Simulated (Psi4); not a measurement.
# HO2 (SMILES [O]O) at UBP86/pcseg-1 (sweep point 2)

Aim: the vertical ionisation energy of HO2 at UBP86/pcseg-1 (sweep point 2), from 2 runs. 

The calculation is run with Psi4 1.11.

1 further run of the same task is left out (it didn't finish).

**What is known from experiment.**

Laser magnetic resonance on the gaseous radical gives the rotational constants. An early determination, taken from a reference work, has A = 20.358 ± 0.003 cm⁻¹, B = 1.1179 ± 0.0008 cm⁻¹ and C = 1.0567 ± 0.0005 cm⁻¹ [3].

Matrix-isolation spectroscopy gives the vibrational fundamentals. A reference work lists the O–H stretch at 3414 cm⁻¹, the bend at 1389 cm⁻¹ and the O–O stretch at 1101 cm⁻¹ [8]. Infrared spectra of carbon-doped solid argon at 10 K, irradiated with vacuum-ultraviolet light, show a band at 1388.5 cm⁻¹ that is assigned to HOO and labelled ν₁ [7]. Its position is that of the bend, usually numbered ν₂. The O–H stretch needs the most care in a comparison: a harmonic calculation on the free molecule should lie higher by roughly 250 cm⁻¹, mostly through anharmonicity, with a matrix shift of some 20 cm⁻¹ included.

Electron spectroscopy of the gas gives a vertical ionisation energy of 11.5 eV for the outermost valence shell [1]. Another reference work gives a first ionisation energy of 11.35 ± 0.01 eV [2]. The lower figure is what would be expected of an adiabatic threshold, so the two need not conflict.

Thermochemical compilations give the enthalpy of formation of the gas from the elements. One evaluation has 15.2 kJ/mol at 0 K and 12.3 kJ/mol at 298 K [4]. An older 298 K value of 13.8 ± 3.3 kJ/mol [6] agrees with the latter within its uncertainty, whereas another old value, 22.2 ± 8 kJ/mol [5], is too high. Zero-point motion raises the 0 K enthalpy by roughly 15 kJ/mol over a purely electronic reaction energy, because the radical holds more zero-point energy than the H₂ and O₂ from which it is formed.

Sources

[1] a printed reference work, on molecular photoionization in astrophysics and aeronomy
[2] a printed reference work, on ionisation energies of gas-phase atoms and small molecules
[3] a printed reference work, on laser magnetic resonance spectra of gaseous free radicals
[4] a printed reference work, on gas-phase enthalpies of formation of atmospheric species
[5] a printed reference work, on heats of formation of free radicals
[6] a printed reference work, on standard thermodynamic properties of minerals and gases
[7] "Laboratory experiments on the low temperature formation of carbonaceous grains in the ISM" (2017, arXiv:1710.08445)
[8] a printed reference work, on vibrational frequencies of small inorganic molecules

The runs below aren't set against these values.

**1. The system as given**

HO2 has 3 atoms, charge 0, and is taken as a doublet. SMILES: `[O]O`. Geometry: relaxed at PBE0-D4/def2-TZVP.

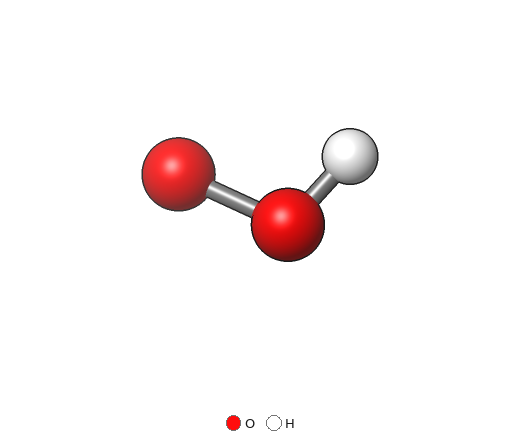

Viewed from a chosen angle; oxygen red, hydrogen white.

**2. A single-point energy at UBP86/pcseg-1 (sweep point 2)**

File ho2.py:

```python
import psi4

psi4.set_memory(1600000000)
psi4.set_num_threads(1)
psi4.core.set_output_file('psi4.out', False)

molecule = psi4.geometry("""
0 2
O     -0.67113623     1.78002752    -0.16752422
O     -0.46211363    -0.67916757    -0.32586437
H      1.13324986    -1.10085995     0.49338859
units au
symmetry c1
""")

options = {'basis': 'pcseg-1', 'reference': 'uks', 'puream': True, 'scf_type': 'pk', 'dft_radial_points': 99, 'dft_spherical_points': 590, 'maxiter': 100}
psi4.set_options(options)

result = psi4.energy('BP86', molecule=molecule)
print(f'total energy {result:.8f} hartree = {result * 27.211386:.5f} eV')
for k, v in sorted(psi4.core.scalar_variables().items()):
    print(f'{k:45s} {v:18.10f}')
```

Run with:

```
python ho2.py
```

psi4.out:

```text
[...]
  Running in c1 symmetry.
[...]
  Nuclear repulsion =   32.530556958490422
[...]
  Multiplicity = 2
[...]
  Nalpha       = 9
  Nbeta        = 8
[...]
    Number of basis functions: 33
[...]
   @UKS iter   1:  -150.82476381895347   -2.14728e-01   1.18761e-02 ADIIS/DIIS
[...]
   @UKS iter   8:  -150.88781666759226   -7.24782e-09   9.90933e-07 DIIS
[...]
   @S^2 Observed:                7.514601908E-01
[...]
    Orbital Energies [Eh]
    ---------------------
    Alpha Occupied:
       1A    -18.893269     2A    -18.836652     3A     -1.129059
       4A     -0.797285     5A     -0.518299     6A     -0.441938
       7A     -0.436057     8A     -0.243483     9A     -0.238590
    Alpha Virtual:
      10A     -0.005412    11A      0.065232    12A      0.460047
      13A      0.629739    14A      0.668558    15A      0.733494
      16A      0.756300    17A      0.774518    18A      0.828252
      19A      1.147164    20A      1.468722    21A      1.492793
      22A      1.586772    23A      1.718838    24A      2.040307
      25A      2.066149    26A      2.128541    27A      2.264411
[...]
  @UKS Final Energy:  -150.88781666759226
   => Energetics <=
    Nuclear Repulsion Energy =             32.5305569584904219
    One-Electron Energy =                -271.6808995480349154
    Two-Electron Energy =                 105.7034491684978263
    DFT Exchange-Correlation Energy =     -17.4409232465456014
    Empirical Dispersion Energy =           0.0000000000000000
    VV10 Nonlocal Energy =                  0.0000000000000000
    Total Energy =                       -150.8878166675922614
[...]
 Multipole Moments:
 ------------------------------------------------------------------------------------
     Multipole            Electronic (a.u.)      Nuclear  (a.u.)        Total (a.u.)
 ------------------------------------------------------------------------------------
 L = 1.  Multiply by 2.5417464519 to convert [e a0] to [Debye]
 Dipole X            :         -0.1681453            0.8880226            0.7198773
 Dipole Y            :          0.2195669           -0.7976444           -0.5780775
 Dipole Z            :         -0.0000000           -0.0000000           -0.0000000
 Magnitude           :                                                    0.9232535
[...]
```

Standard output:

```text
total energy -150.88781667 hartree = -4105.86662 eV
CURRENT ENERGY                                   -150.8878166676
CURRENT REFERENCE ENERGY                         -150.8878166676
DD SOLVATION ENERGY                                 0.0000000000
DFT FUNCTIONAL TOTAL ENERGY                      -150.8878166676
DFT TOTAL ENERGY                                 -150.8878166676
DFT VV10 ENERGY                                     0.0000000000
DFT XC ENERGY                                     -17.4409232465
GRID ELECTRONS ALPHA                                9.0000000128
GRID ELECTRONS BETA                                 8.0000000041
GRID ELECTRONS TOTAL                               17.0000000169
NUCLEAR REPULSION ENERGY                           32.5305569585
ONE-ELECTRON ENERGY                              -271.6808995480
PCM POLARIZATION ENERGY                             0.0000000000
PE ENERGY                                           0.0000000000
SCF ITERATION ENERGY                             -150.8878166676
SCF ITERATIONS                                      8.0000000000
SCF TOTAL ENERGY                                 -150.8878166676
TWO-ELECTRON ENERGY                               105.7034491685
XC GRID RADIAL POINTS                              99.0000000000
XC GRID SPHERICAL POINTS                          590.0000000000
XC GRID TOTAL POINTS                           169870.0000000000
```

Run time: 6.6 s. Hardware: 1 thread of Intel Xeon at 2.70GHz, shared host; peak memory 0.36 GiB.

**3. The singlet cation at the same level**

File ho2.py:

```python
import psi4

psi4.set_memory(1600000000)
psi4.set_num_threads(1)
psi4.set_output_file('run.log', False)

m = psi4.geometry("""
1 1
O     -0.67113623     1.78002752    -0.16752422
O     -0.46211363    -0.67916757    -0.32586437
H      1.13324986    -1.10085995     0.49338859
units bohr
symmetry c1
""")

psi4.set_options({
    'basis': 'pcseg-1',
    'reference': 'rks',
    'puream': True,
    'scf_type': 'pk',
    'dft_radial_points': 99,
    'dft_spherical_points': 590,
})

energy_value, wavefunction = psi4.energy('BP86', return_wfn=True)
print('E =', round(energy_value, 9))
```

Run with:

```
python ho2.py
```

run.log:

```text
[...]
  Running in c1 symmetry.
[...]
  Nuclear repulsion =   32.530556958490422
[...]
  Multiplicity = 1
[...]
  Nalpha       = 8
  Nbeta        = 8
[...]
    Number of basis functions: 33
[...]
   @RKS iter   1:  -150.42646549613949    1.83571e-01   5.92768e-03 ADIIS/DIIS
[...]
   @RKS iter   9:  -150.44037732148149   -2.08109e-08   3.33760e-07 DIIS
[...]
    Orbital Energies [Eh]
    ---------------------
    Doubly Occupied:
       1A    -19.362767     2A    -19.329125     3A     -1.562465
       4A     -1.213732     5A     -0.930436     6A     -0.852994
       7A     -0.849012     8A     -0.654180
[...]
  @RKS Final Energy:  -150.44037732148149
   => Energetics <=
    Nuclear Repulsion Energy =             32.5305569584904219
    One-Electron Energy =                -264.2642853685720183
    Two-Electron Energy =                  98.2609202146927885
    DFT Exchange-Correlation Energy =     -16.9675691260926733
    Empirical Dispersion Energy =           0.0000000000000000
    VV10 Nonlocal Energy =                  0.0000000000000000
    Total Energy =                       -150.4403773214814919
[...]
 Multipole Moments:
 ------------------------------------------------------------------------------------
     Multipole            Electronic (a.u.)      Nuclear  (a.u.)        Total (a.u.)
 ------------------------------------------------------------------------------------
 L = 1.  Multiply by 2.5417464519 to convert [e a0] to [Debye]
 Dipole X            :         -0.0495391            0.8880226            0.8384835
 Dipole Y            :          0.2266758           -0.7976444           -0.5709686
 Dipole Z            :         -0.0000000           -0.0000000           -0.0000000
 Magnitude           :                                                    1.0144258
[...]
```

On the terminal:

```text
E = -150.440377321
```

Run time: 6 s. Hardware: 1 thread of Intel Xeon at 2.70GHz, shared host; peak memory 0.36 GiB.

**4. Summary of results**

Level: UBP86/pcseg-1 (sweep point 2).

| quantity | value |
| --- | --- |
| doublet HO2: total energy | -150.88782 Eh |
| doublet HO2: dipole moment | 2.35 D |
| doublet HO2: HOMO energy (highest over α and β) | -6.08 eV |
| doublet HO2: LUMO energy (lowest over α and β) | -4.61 eV |
| doublet HO2: ⟨S²⟩ | 0.751 |
| singlet cation: total energy | -150.44038 Eh |
| singlet cation: HOMO energy | -17.80 eV |
| singlet cation: LUMO energy | -17.74 eV |
| singlet cation: HOMO–LUMO gap | 0.06 eV |
| vertical ionisation energy (to the singlet cation) | 12.175 eV |

Removing an electron at fixed nuclei costs 12.18 eV (281 kcal/mol). Only the singlet of the ionised species was computed; a triplet could lie lower.
